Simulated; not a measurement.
**Cu3AsSe4: the cell at several levels of theory**

Aim: relax Cu3AsSe4, database structure with PBE, r2SCAN, PBEsol and LDA and see how far the functionals disagree on the cell.

Code: an electronic-structure code. PAW datasets, plane waves, zero pressure. The values are computed, spin-unpolarised, and not measurements.

6 further runs of the same task are left out: 3 that didn't finish, 3 set aside as unsound or not needed.

**Experimental background.**

All the values below are taken from reference works, and they are not fine tests of a calculation.

The tetragonal cell has a = 0.5570 nm and c = 1.0957 nm [4]. The linear thermal expansion coefficient at room temperature is 9.5 × 10⁻⁶ /K [1]; a single coefficient does not separate the a and c directions. It implies that a room-temperature cell is larger than a static one by roughly 0.3 % in length, zero-point expansion included. Pycnometry gives a density of 5.74 g/cm³ at room temperature [2], about 1 % above what the cell implies.

For the gap, an optical measurement gives 0.86 eV at room temperature [2], and a minimum gap of 0.88 eV is given for the same temperature [3]. Photoconductivity at 77 K gives 0.65 eV [2]. Cooling ordinarily widens the gap of such a semiconductor, so the lower value is not the expected effect of temperature. Lattice vibrations should make the room-temperature gap smaller than that of the static crystal.

Sound velocities at room temperature are given as 3.5 km/s (longitudinal) and 2.1 km/s (transverse), from ultrasound work dating from 1962 [2]. The ratio of the two is the same across the compounds of that work, so the transverse value may be an estimate rather than a measurement. The shear modulus of 25.2 GPa [2] matches the density times the square of the transverse velocity, so it is not an independent check and shares the doubt on that velocity. The Debye temperature is given as 169 K [2]; the sound velocities, with every atom counted, imply a value about half as large again, so only a loose comparison is possible.

An electron effective mass of 0.22 m₀ is given for an n-type sample with 2.7 × 10¹⁸ carriers per cm³ [5]. This compound is usually p-type, which makes the assignment to electrons doubtful.

Sources

[1] a printed reference work, on thermal expansion coefficients of inorganic crystals
[2] a printed reference work, on properties of copper-based ternary chalcogenide semiconductors
[3] a printed reference work, on properties of tetrahedral and other compound semiconductors
[4] a printed reference work, on ternary copper and silver chalcogenide semiconductors
[5] a printed reference work, on properties of ternary copper chalcogenides and defect adamantine semiconductors

The runs below aren't set against these values.

## Step 1: Starting point

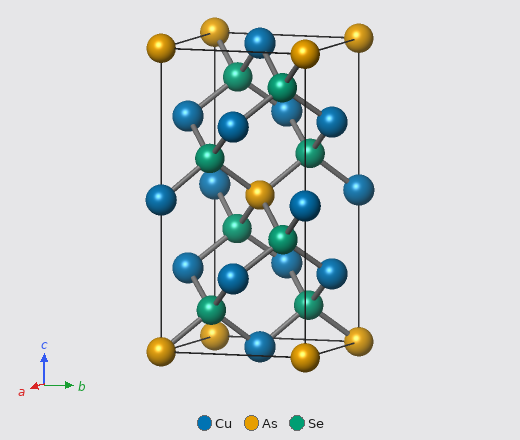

The structure, slightly off an axis: copper blue, arsenic amber, selenium teal. The conventional cell is drawn.

The structure in full:

Space group I-42m (No. 121). a = 5.559 Å, b = 5.559 Å, c = 11.050 Å, α = 90.00°, β = 90.00°, γ = 90.00°
| atom | site | symmetry | x | y | z |
| --- | --- | --- | --- | --- | --- |
| Cu | 4d | -4.. | 0.5000 | 0.0000 | 0.2500 |
| Cu | 2b | -42m | 0.5000 | 0.5000 | 0.0000 |
| As | 2a | -42m | 0.0000 | 0.0000 | 0.0000 |
| Se | 8i | ..m | 0.2538 | 0.7462 | 0.1288 |

## Step 2: Relaxing with PBE

Contents of input.yaml:

```yaml
crystal:
  lattice:
    - [-2.77973966, 2.77973966, 5.5250846]
    - [2.77973966, -2.77973966, 5.5250846]
    - [2.77973966, 2.77973966, -5.5250846]
  atoms:
    - { symbol: Cu, position: [0.25, 0.75, 0.5] }
    - { symbol: Cu, position: [0.75, 0.25, 0.5] }
    - { symbol: Cu, position: [0.5, 0.5, 0.0] }
    - { symbol: As, position: [0.0, 0.0, 0.0] }
    - { symbol: Se, position: [0.87508804, 0.38260277, 0.0] }
    - { symbol: Se, position: [0.12491196, 0.12491196, 0.50751473] }
    - { symbol: Se, position: [0.38260277, 0.87508804, 0.0] }
    - { symbol: Se, position: [0.61739723, 0.61739723, 0.49248527] }
kpoints:
  mp_grid: { grid: [6, 6, 6] }
hamiltonian:
  xc: pbe
scf:
  occupations: { method: fermi_dirac, width: 0.02 }
relax:
  f_tol: 0.005
  cell: {}
```

Started as:

```bash
dft run input.yaml --threads 8 --pin off --max-ram 20275MiB --backend cpu --events-out ev --progress --plain --runs-dir out
```

Output:

```text
Warning: RAYON_NUM_THREADS=8 ignored (pool sized by the plan → 8); use --threads N
Engine: dft, x86_64-unknown-linux-gnu
Pseudopotentials: kind: paw
Pseudopotential: Cu, paw, valence charge 19, recommended cutoff 420 eV (normal), Cu.paw
Pseudopotential: As, paw, valence charge 15, recommended cutoff 420 eV (normal), As.paw
Pseudopotential: Se, paw, valence charge 16, recommended cutoff 420 eV (normal), Se.paw
Functional definition: PBE
  parameter kappa = 0.804
  parameter beta = 0.06672455060314922
  exchange = pbe_x(kappa = kappa, mu = beta*pi^2/3)
  correlation = pbe_c(beta = beta)
Crystal: 8 atoms, lattice volume = 170.768 Å³
Basis set: ecut = 420 eV, 3387 PW (Γ), exchange–correlation on 96×96×96 points (8 copies of the dense FFT grid, shifted against one another)
Bands: 82, of which v1, the nominal top of the filled ones, is band 68 counted from 1 (67 counted from 0)
Symmetry: 8 space group operations
Space group: I-42m (ITA 121), of the structure as read, at distance tolerance 5.5e-5 Å
k-points: 30 of 216 (time reversal used)
Non-local potential: Cu, projectors of the file, l = 0: 3, l = 1: 2, l = 2: 3, l = 3: 1
Non-local potential: As, projectors of the file, l = 0: 2, l = 1: 2, l = 2: 3, l = 3: 1
Non-local potential: Se, projectors of the file, l = 0: 2, l = 1: 2, l = 2: 3, l = 3: 1
PAW form: soft (Blöchl's): semilocal exchange-correlation on the pseudo side does not see the compensation charge
PAW one-centre angular grid: Cu, 590 points (default); XC on 64 Gauss nodes
PAW one-centre angular grid: As, 590 points (default); XC on 64 Gauss nodes
PAW one-centre angular grid: Se, 590 points (default); XC on 64 Gauss nodes
Initial density: superposition of atomic densities (neutral atoms: chi_scale 0, normalization atom), corrected by the library's trained network
Initial wavefunctions: pseudopotential atomic-orbital guess
Functional: x = pbe(κ = 0.804, μ = 0.2195149727645171), c = pbe(β = 0.06672455060314922)
SCF iter   1: F=—  HF=-46609.109362 eV  |F-HF|=—  |Δ(HF+E_count)|=         —  Δρ=2.15e-3  dr2=5.49e-3  ethr=1.77e-3  ⟨swp⟩=6.0  Hψ=8984  notcnv=0  defer=6
preconditioner: auto → LDOS  [metal: Δε(μ)=0.020 eV  Ē_g=9.352 eV  σ=0.020 eV  W_gap=0.25  n_scr=60 (ndim 8)  ℏωp=22.4 eV  f_vac=0.133  D(μ)=3.42/eV (n_scr^D=14)  β→1.0]
SCF iter   2: F=—  HF=-46609.109552 eV  |F-HF|=—  |Δ(HF+E_count)|=   1.89e-4  Δρ=8.13e-4  dr2=9.08e-4  ethr=4.04e-6  ⟨swp⟩=2.0  Hψ=5074  notcnv=0  defer=200
SCF iter   3: F=—  HF=-46609.109433 eV  |F-HF|=—  |Δ(HF+E_count)|=   1.18e-4  Δρ=8.96e-4  dr2=9.01e-4  ethr=6.67e-7  ⟨swp⟩=2.0  Hψ=4457  notcnv=0  defer=200
SCF iter   4: F=—  HF=-46609.109303 eV  |F-HF|=—  |Δ(HF+E_count)|=   1.31e-4  Δρ=3.38e-4  dr2=1.62e-4  ethr=6.63e-7  ⟨swp⟩=2.0  Hψ=2700  notcnv=0  defer=200
SCF iter   5: F=—  HF=-46609.109275 eV  |F-HF|=—  |Δ(HF+E_count)|=   2.80e-5  Δρ=1.69e-4  dr2=3.39e-5  ethr=1.19e-7  ⟨swp⟩=2.0  Hψ=3285  notcnv=0  defer=200
SCF iter   6: F=—  HF=-46609.109209 eV  |F-HF|=—  |Δ(HF+E_count)|=   6.57e-5  Δρ=3.70e-5  dr2=1.83e-6  ethr=2.50e-8  ⟨swp⟩=2.0  Hψ=2767  notcnv=0  defer=200
SCF iter   7: F=-46609.109209 eV  HF=-46609.109209 eV  |F-HF|=4.14e-8  |Δ(HF+E_count)|=   7.57e-8  Δρ=5.72e-6  dr2=4.44e-8  ethr=7.35e-11  ⟨swp⟩=4.1  Hψ=10286  notcnv=0
SCF 1 converged in 7 iterations: F = -46609.109209 eV  dr2 = 4.44e-8
relax step   1: F+E_penalty+E_count = -46609.10920910 eV  Δ(F+E_penalty+E_count) = +0.000e0 eV  max|allowed force component| = 9.359e-2 eV/Å  Δτ_max = 0.0000 Å  P = +2.557 GPa  Ω = 170.768 Å³  (7 SCF iters, dr2 threshold 1.00e-7 eV, accepted)
Crystal: 8 atoms, lattice volume = 175.458 Å³
Basis set: ecut = 420 eV, 3467 PW (Γ), exchange–correlation on 96×96×96 points (8 copies of the dense FFT grid, shifted against one another)
Initial density: handed on by an earlier stage of this run
Initial wavefunctions: those handed on with the density
iter 1 solved again at ethr=5.84e-6 eV; its pass at ethr=3.10e-3 eV (dr2=7.95e-3 eV) is discarded
SCF iter   1: F=—  HF=-46609.163981 eV  |F-HF|=—  |Δ(HF+E_count)|=         —  Δρ=1.74e-3  dr2=7.94e-3  ethr=5.84e-6  ⟨swp⟩=2.9  Hψ=11632  notcnv=0
preconditioner: auto → LDOS  [metal: Δε(μ)=0.007 eV  Ē_g=9.226 eV  σ=0.020 eV  W_gap=0.09  n_scr=60 (ndim 8)  ℏωp=22.1 eV  f_vac=0.142  D(μ)=5.03/eV (n_scr^D=36)  β→1.0]
SCF iter   2: F=—  HF=-46609.163475 eV  |F-HF|=—  |Δ(HF+E_count)|=   5.06e-4  Δρ=1.45e-3  dr2=2.92e-3  ethr=5.84e-6  ⟨swp⟩=2.4  Hψ=3825  notcnv=0
SCF iter   3: F=—  HF=-46609.162789 eV  |F-HF|=—  |Δ(HF+E_count)|=   6.86e-4  Δρ=5.57e-4  dr2=3.37e-4  ethr=2.15e-6  ⟨swp⟩=2.1  Hψ=4159  notcnv=0
SCF iter   4: F=—  HF=-46609.162625 eV  |F-HF|=—  |Δ(HF+E_count)|=   1.64e-4  Δρ=3.00e-4  dr2=1.43e-4  ethr=2.48e-7  ⟨swp⟩=2.0  Hψ=4276  notcnv=0
SCF iter   5: F=—  HF=-46609.162621 eV  |F-HF|=—  |Δ(HF+E_count)|=   4.17e-6  Δρ=2.27e-4  dr2=7.39e-5  ethr=1.05e-7  ⟨swp⟩=1.0  Hψ=2460  notcnv=0
SCF iter   6: F=—  HF=-46609.162614 eV  |F-HF|=—  |Δ(HF+E_count)|=   7.50e-6  Δρ=8.30e-5  dr2=9.69e-6  ethr=5.43e-8  ⟨swp⟩=1.5  Hψ=2495  notcnv=0
SCF iter   7: F=-46609.162612 eV  HF=-46609.162613 eV  |F-HF|=4.03e-7  |Δ(HF+E_count)|=   9.83e-7  Δρ=1.76e-5  dr2=4.53e-7  ethr=5.88e-10  ⟨swp⟩=3.3  Hψ=9656  notcnv=0
SCF 2 converged in 7 iterations: F = -46609.162612 eV  dr2 = 4.53e-7
relax step   2: F+E_penalty+E_count = -46609.16261219 eV  Δ(F+E_penalty+E_count) = -5.340e-2 eV  max|allowed force component| = 5.264e-2 eV/Å  Δτ_max = 0.0151 Å  P = +0.740 GPa  Ω = 175.458 Å³  energy of the carried Pulay correction = -1.048e-3 eV  (7 SCF iters, dr2 threshold 8.00e-7 eV, accepted)
Crystal: 8 atoms, lattice volume = 177.531 Å³
Basis set: ecut = 420 eV, 3491 PW (Γ), exchange–correlation on 96×96×96 points (8 copies of the dense FFT grid, shifted against one another)
iter 1 solved again at ethr=1.69e-6 eV; its pass at ethr=3.10e-3 eV (dr2=2.29e-3 eV) is discarded
SCF iter   1: F=—  HF=-46609.169379 eV  |F-HF|=—  |Δ(HF+E_count)|=         —  Δρ=1.03e-3  dr2=2.40e-3  ethr=1.69e-6  ⟨swp⟩=3.0  Hψ=10378  notcnv=0
preconditioner: auto → LDOS  [metal: Δε(μ)=0.008 eV  Ē_g=9.168 eV  σ=0.020 eV  W_gap=0.10  n_scr=60 (ndim 8)  ℏωp=21.9 eV  f_vac=0.144  D(μ)=4.40/eV (n_scr^D=30)  β→1.0]
SCF iter   2: F=—  HF=-46609.169194 eV  |F-HF|=—  |Δ(HF+E_count)|=   1.86e-4  Δρ=5.41e-4  dr2=7.09e-4  ethr=1.69e-6  ⟨swp⟩=2.1  Hψ=3930  notcnv=0
SCF iter   3: F=—  HF=-46609.168953 eV  |F-HF|=—  |Δ(HF+E_count)|=   2.41e-4  Δρ=2.41e-4  dr2=1.04e-4  ethr=5.21e-7  ⟨swp⟩=2.0  Hψ=3519  notcnv=0
SCF iter   4: F=—  HF=-46609.168938 eV  |F-HF|=—  |Δ(HF+E_count)|=   1.46e-5  Δρ=2.00e-4  dr2=6.16e-5  ethr=7.68e-8  ⟨swp⟩=2.0  Hψ=3430  notcnv=0
SCF iter   5: F=—  HF=-46609.168932 eV  |F-HF|=—  |Δ(HF+E_count)|=   6.45e-6  Δρ=8.61e-5  dr2=1.28e-5  ethr=4.53e-8  ⟨swp⟩=1.7  Hψ=2500  notcnv=0
SCF iter   6: F=-46609.168931 eV  HF=-46609.168931 eV  |F-HF|=5.74e-7  |Δ(HF+E_count)|=   8.72e-7  Δρ=2.04e-5  dr2=6.17e-7  ethr=5.88e-10  ⟨swp⟩=3.4  Hψ=9438  notcnv=0
SCF 3 converged in 6 iterations: F = -46609.168931 eV  dr2 = 6.17e-7
relax step   3: F+E_penalty+E_count = -46609.16893055 eV  Δ(F+E_penalty+E_count) = -6.318e-3 eV  max|allowed force component| = 6.896e-3 eV/Å  Δτ_max = 0.0108 Å  P = -0.003 GPa  Ω = 177.531 Å³  energy of the carried Pulay correction = -1.502e-3 eV  (6 SCF iters, dr2 threshold 8.00e-7 eV, accepted)
Crystal: 8 atoms, lattice volume = 177.545 Å³
iter 1 solved again at ethr=3.00e-8 eV; its pass at ethr=3.10e-3 eV (dr2=4.09e-5 eV) is discarded
SCF iter   1: F=—  HF=-46609.169027 eV  |F-HF|=—  |Δ(HF+E_count)|=         —  Δρ=1.68e-4  dr2=4.13e-5  ethr=3.00e-8  ⟨swp⟩=2.0  Hψ=7147  notcnv=0
preconditioner: auto → LDOS  [metal: Δε(μ)=0.009 eV  Ē_g=9.172 eV  σ=0.020 eV  W_gap=0.11  n_scr=60 (ndim 8)  ℏωp=21.9 eV  f_vac=0.142  D(μ)=4.39/eV (n_scr^D=30)  β→1.0]
SCF iter   2: F=—  HF=-46609.169028 eV  |F-HF|=—  |Δ(HF+E_count)|=   1.61e-6  Δρ=6.02e-5  dr2=6.42e-6  ethr=3.00e-8  ⟨swp⟩=2.0  Hψ=3162  notcnv=0
SCF iter   3: F=—  HF=-46609.168957 eV  |F-HF|=—  |Δ(HF+E_count)|=   7.17e-5  Δρ=7.65e-5  dr2=8.32e-6  ethr=4.72e-9  ⟨swp⟩=2.0  Hψ=4440  notcnv=0
SCF iter   4: F=—  HF=-46609.168955 eV  |F-HF|=—  |Δ(HF+E_count)|=   1.14e-6  Δρ=1.86e-5  dr2=7.24e-7  ethr=4.72e-9  ⟨swp⟩=2.0  Hψ=3050  notcnv=0
SCF iter   5: F=—  HF=-46609.168955 eV  |F-HF|=—  |Δ(HF+E_count)|=   6.39e-8  Δρ=6.39e-6  dr2=5.53e-8  ethr=5.32e-10  ⟨swp⟩=2.0  Hψ=3232  notcnv=0
SCF iter   6: F=—  HF=-46609.168955 eV  |F-HF|=—  |Δ(HF+E_count)|=   5.08e-9  Δρ=2.58e-6  dr2=8.83e-9  ethr=4.07e-11  ⟨swp⟩=2.0  Hψ=3238  notcnv=0
SCF iter   7: F=—  HF=-46609.168955 eV  |F-HF|=—  |Δ(HF+E_count)|=   1.22e-9  Δρ=2.21e-6  dr2=6.80e-9  ethr=2.19e-12  ⟨swp⟩=4.0  Hψ=8607  notcnv=0
SCF iter   8: F=-46609.168955 eV  HF=-46609.168955 eV  |F-HF|=1.01e-9  |Δ(HF+E_count)|=  6.18e-10  Δρ=8.04e-7  dr2=1.10e-9  ethr=2.19e-12  ⟨swp⟩=3.0  Hψ=8018  notcnv=0
SCF 4 converged in 8 iterations: F = -46609.168955 eV  dr2 = 1.10e-9
relax step   4: F+E_penalty+E_count = -46609.16895535 eV  Δ(F+E_penalty+E_count) = -2.480e-5 eV  max|allowed force component| = 1.360e-3 eV/Å  Δτ_max = 0.0012 Å  P = -0.009 GPa  Ω = 177.545 Å³  energy of the carried Pulay correction = -1.505e-3 eV  (8 SCF iters, dr2 threshold 2.97e-9 eV, accepted)
Initial wavefunctions: pseudopotential atomic-orbital guess (no wavefunctions were taken with the density)
iter 1 solved again at ethr=1.54e-7 eV; its pass at ethr=3.10e-3 eV (dr2=2.09e-4 eV) is discarded
SCF iter   1: F=—  HF=-46609.146446 eV  |F-HF|=—  |Δ(HF+E_count)|=         —  Δρ=7.52e-4  dr2=3.96e-5  ethr=1.54e-7  ⟨swp⟩=3.0  Hψ=15110  notcnv=0
preconditioner: auto → LDOS  [metal: Δε(μ)=0.009 eV  Ē_g=9.176 eV  σ=0.020 eV  W_gap=0.11  n_scr=60 (ndim 8)  ℏωp=21.9 eV  f_vac=0.142  D(μ)=4.39/eV (n_scr^D=30)  β→1.0]
SCF iter   2: F=—  HF=-46609.170335 eV  |F-HF|=—  |Δ(HF+E_count)|=   2.39e-2  Δρ=6.31e-5  dr2=1.28e-5  ethr=2.92e-8  ⟨swp⟩=2.0  Hψ=3804  notcnv=0
SCF iter   3: F=—  HF=-46609.170302 eV  |F-HF|=—  |Δ(HF+E_count)|=   3.28e-5  Δρ=3.30e-5  dr2=1.27e-6  ethr=9.41e-9  ⟨swp⟩=2.0  Hψ=3390  notcnv=0
SCF iter   4: F=—  HF=-46609.170319 eV  |F-HF|=—  |Δ(HF+E_count)|=   1.66e-5  Δρ=2.32e-5  dr2=6.32e-7  ethr=9.35e-10  ⟨swp⟩=2.0  Hψ=4440  notcnv=0
SCF iter   5: F=—  HF=-46609.170319 eV  |F-HF|=—  |Δ(HF+E_count)|=   1.90e-7  Δρ=1.07e-5  dr2=1.37e-7  ethr=4.64e-10  ⟨swp⟩=2.0  Hψ=4440  notcnv=0
SCF iter   6: F=—  HF=-46609.170319 eV  |F-HF|=—  |Δ(HF+E_count)|=   6.09e-8  Δρ=5.73e-6  dr2=4.56e-8  ethr=1.01e-10  ⟨swp⟩=2.0  Hψ=2576  notcnv=0
SCF iter   7: F=—  HF=-46609.170319 eV  |F-HF|=—  |Δ(HF+E_count)|=   4.33e-8  Δρ=2.92e-6  dr2=1.02e-8  ethr=3.35e-11  ⟨swp⟩=1.0  Hψ=2460  notcnv=0
SCF iter   8: F=—  HF=-46609.170319 eV  |F-HF|=—  |Δ(HF+E_count)|=   2.20e-8  Δρ=4.99e-7  dr2=3.84e-10  ethr=7.53e-12  ⟨swp⟩=2.0  Hψ=3050  notcnv=0
SCF iter   9: F=-46609.170319 eV  HF=-46609.170319 eV  |F-HF|=4.37e-11  |Δ(HF+E_count)|=  3.57e-10  Δρ=1.81e-7  dr2=4.28e-11  ethr=1.00e-12  ⟨swp⟩=4.1  Hψ=8654  notcnv=0
SCF 5 converged in 9 iterations: F = -46609.170319 eV  dr2 = 4.28e-11
relax step   5: F+E_penalty+E_count = -46609.17031865 eV  Δ(F+E_penalty+E_count) = -1.363e-3 eV  max|allowed force component| = 1.308e-3 eV/Å  Δτ_max = 0.0000 Å  P = -0.016 GPa  Ω = 177.545 Å³  stress off target by 1.83e-2 GPa  SCF on the basis re-selected at this cell (its energy is not comparable with the rows above)  (9 SCF iters)
basis re-selected at this cell: Δ(F+E_penalty+E_count) = -1.363e-3 eV, ΔP = -0.007 GPa vs the last step (what re-selecting the basis moved, of the pressure what is left beyond the Pulay correction that the steps carried, after the strain that the cell walked since its last selection, with what the two solves' SCF thresholds leave and, on support functions, any second-order correction that the steps lacked; it is no measure of the basis error at this ecutwfc). This SCF's stress stands 1.83e-2 GPa from its target on what of the cell is left free (relax.cell.stress_tol is 5.00e-2 GPa) and its largest allowed force component is 1.31e-3 eV/Å (relax.f_tol is 5.00e-3 eV/Å): within both
SCF converged after 9 iterations
Free energy (F): -46609.170319 eV
Harris-Foulkes:  -46609.170319 eV  (|F-HF|=4.37e-11)
Internal energy: -46609.164759 eV  (E = F + TS)
E sigma→0 (E₀):  -46609.167539 eV
Entropy (-TS):   -0.005559 eV (-0.695 meV/atom)
Fermi energy:    8.660679 eV
--- Per-component energies (eV) ---
  E_band       = -3306.999845
  E_kinetic    = 1470.887757
  E_local      = -28146.368144  (includes V_loc(G=0)·N_el)
  E_nonlocal   = -1864.733473
  E_hartree    = 13159.886643
  E_xc         = -759.577140
  E_vxc        = -811.788739  (∫ρ·V_xc dr)
  E_paw        = -14483.864740  (= ΣΔE_a)
  E_vpaw       = -274.769795  (= ΣTr[D̂ρ^β])
  E_aug_tail   = -0.001487  (compensation charges beyond the density's cutoff)
  E_ewald      = -15985.394176
  E_smearing   = -0.005559  (= −TS)
  E_closure    = -0.000000  (closes the sum)
  Σ components = -46609.170319   (vs F -46609.170319, Δ=0.00e0)
--- Forces (eV/Å), atoms counted from 1 ---
  atom   1  Cu    -0.00000000     0.00000000     0.00000000
  atom   2  Cu    -0.00000000     0.00000000     0.00000000
  atom   3  Cu    -0.00000000     0.00000000     0.00000000
  atom   4  As    -0.00000000     0.00000000     0.00000000
  atom   5  Se     0.00130767    -0.00130767    -0.00077000
  atom   6  Se     0.00130767     0.00130767     0.00077000
  atom   7  Se    -0.00130767     0.00130767    -0.00077000
  atom   8  Se    -0.00130767    -0.00130767     0.00077000
  max |Σ_I F_I| component: 6.68e-17 eV/Å
--- Stress (GPa, compression-positive) ---
       -0.018269      -0.000000       0.000000
       -0.000000      -0.018269       0.000000
        0.000000       0.000000      -0.010590
  P = ⅓ Tr σ = -0.0157 GPa (-0.157 kbar)
--- Relaxed structure (4 steps of the walk, 4 accepted, 1 SCFs on fresh bases) ---
  F+E_penalty+E_count = -46609.17031865 eV   max|allowed force component| = 1.308e-3 eV/Å   (the final SCF, on the basis selected at the relaxed cell)
  cell:  # Å, volume = 177.5449 Å³
    - [-2.8205223073696137, 2.8205223073696137, 5.579421177958843]
    - [2.8205223073696137, -2.8205223073696137, 5.579421177958843]
    - [2.8205223073696137, 2.8205223073696137, -5.579421177958843]
  atoms:
    - { symbol: Cu, position: [0.25000000000000006, 0.75, 0.5] }
    - { symbol: Cu, position: [0.75, 0.25000000000000006, 0.5] }
    - { symbol: Cu, position: [0.5, 0.5, -7.953936195253085e-19] }
    - { symbol: As, position: [-7.816076827952579e-20, -5.1345703390186294e-20, -1.291998581031969e-19] }
    - { symbol: Se, position: [0.8730986438344445, 0.38667373752780876, 0.0] }
    - { symbol: Se, position: [0.12690135616555548, 0.12690135616555548, 0.5135750936933644] }
    - { symbol: Se, position: [0.38667373752780876, 0.8730986438344445, 0.0] }
    - { symbol: Se, position: [0.6133262624721912, 0.6133262624721912, 0.48642490630663565] }
```

It took 58 s on 8 threads of Intel Xeon at 2.50GHz (Skylake/Cascade Lake), shared host; peak memory 1.1 GiB.

The steps:

| step | energy change (meV/atom) | largest force (eV/Å) | pressure (GPa) | volume (Å³/atom) |
| --- | --- | --- | --- | --- |
| 1 | 0.0 | 0.0936 | 2.56 | 21.346 |
| 2 | -6.7 | 0.0526 | 0.74 | 21.932 |
| 3 | -7.5 | 0.0069 | 0.00 | 22.191 |
| 4 | -7.5 | 0.0014 | -0.01 | 22.193 |
| 5 | -7.6 | 0.0013 | -0.02 | 22.193 |

Step 5 solves the same cell on a plane-wave basis chosen anew, so the energy can jump there without a move.

The table lists every geometry solved, with passes on a fresh basis, whose energies don't compare exactly with the rows above.

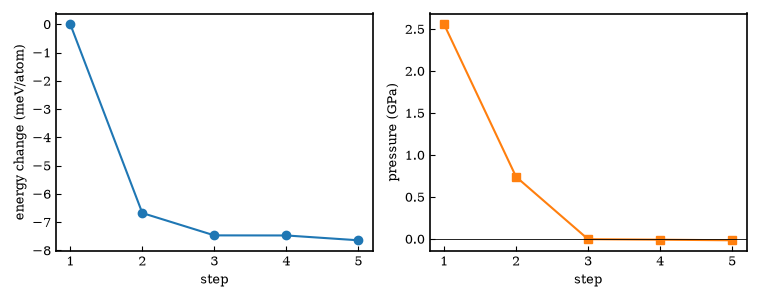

Energy and pressure along the relaxation.

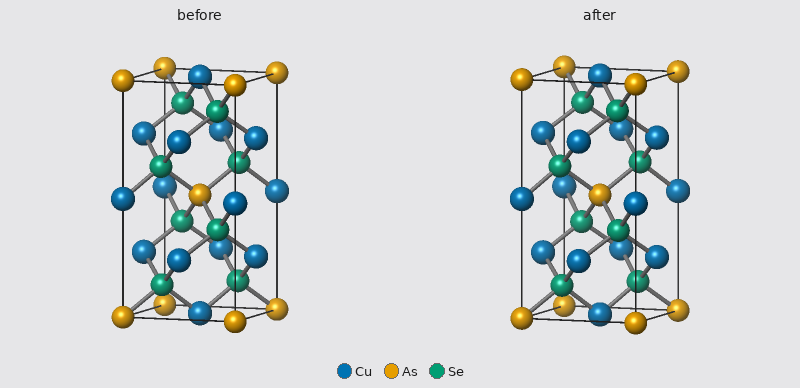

Before and after, at one scale.

|  | before | after | change |
| --- | --- | --- | --- |
| a (Å) | 5.559 | 5.641 | +1.47 % |
| c (Å) | 11.050 | 11.159 | +0.98 % |
| volume (Å³/atom) | 21.346 | 22.193 | +3.97 % |
| shortest distance (Å) | 2.378 | 2.404 | +1.06 % |
| space group | I-42m | I-42m | same |

(Continued in part 2 of 4.)
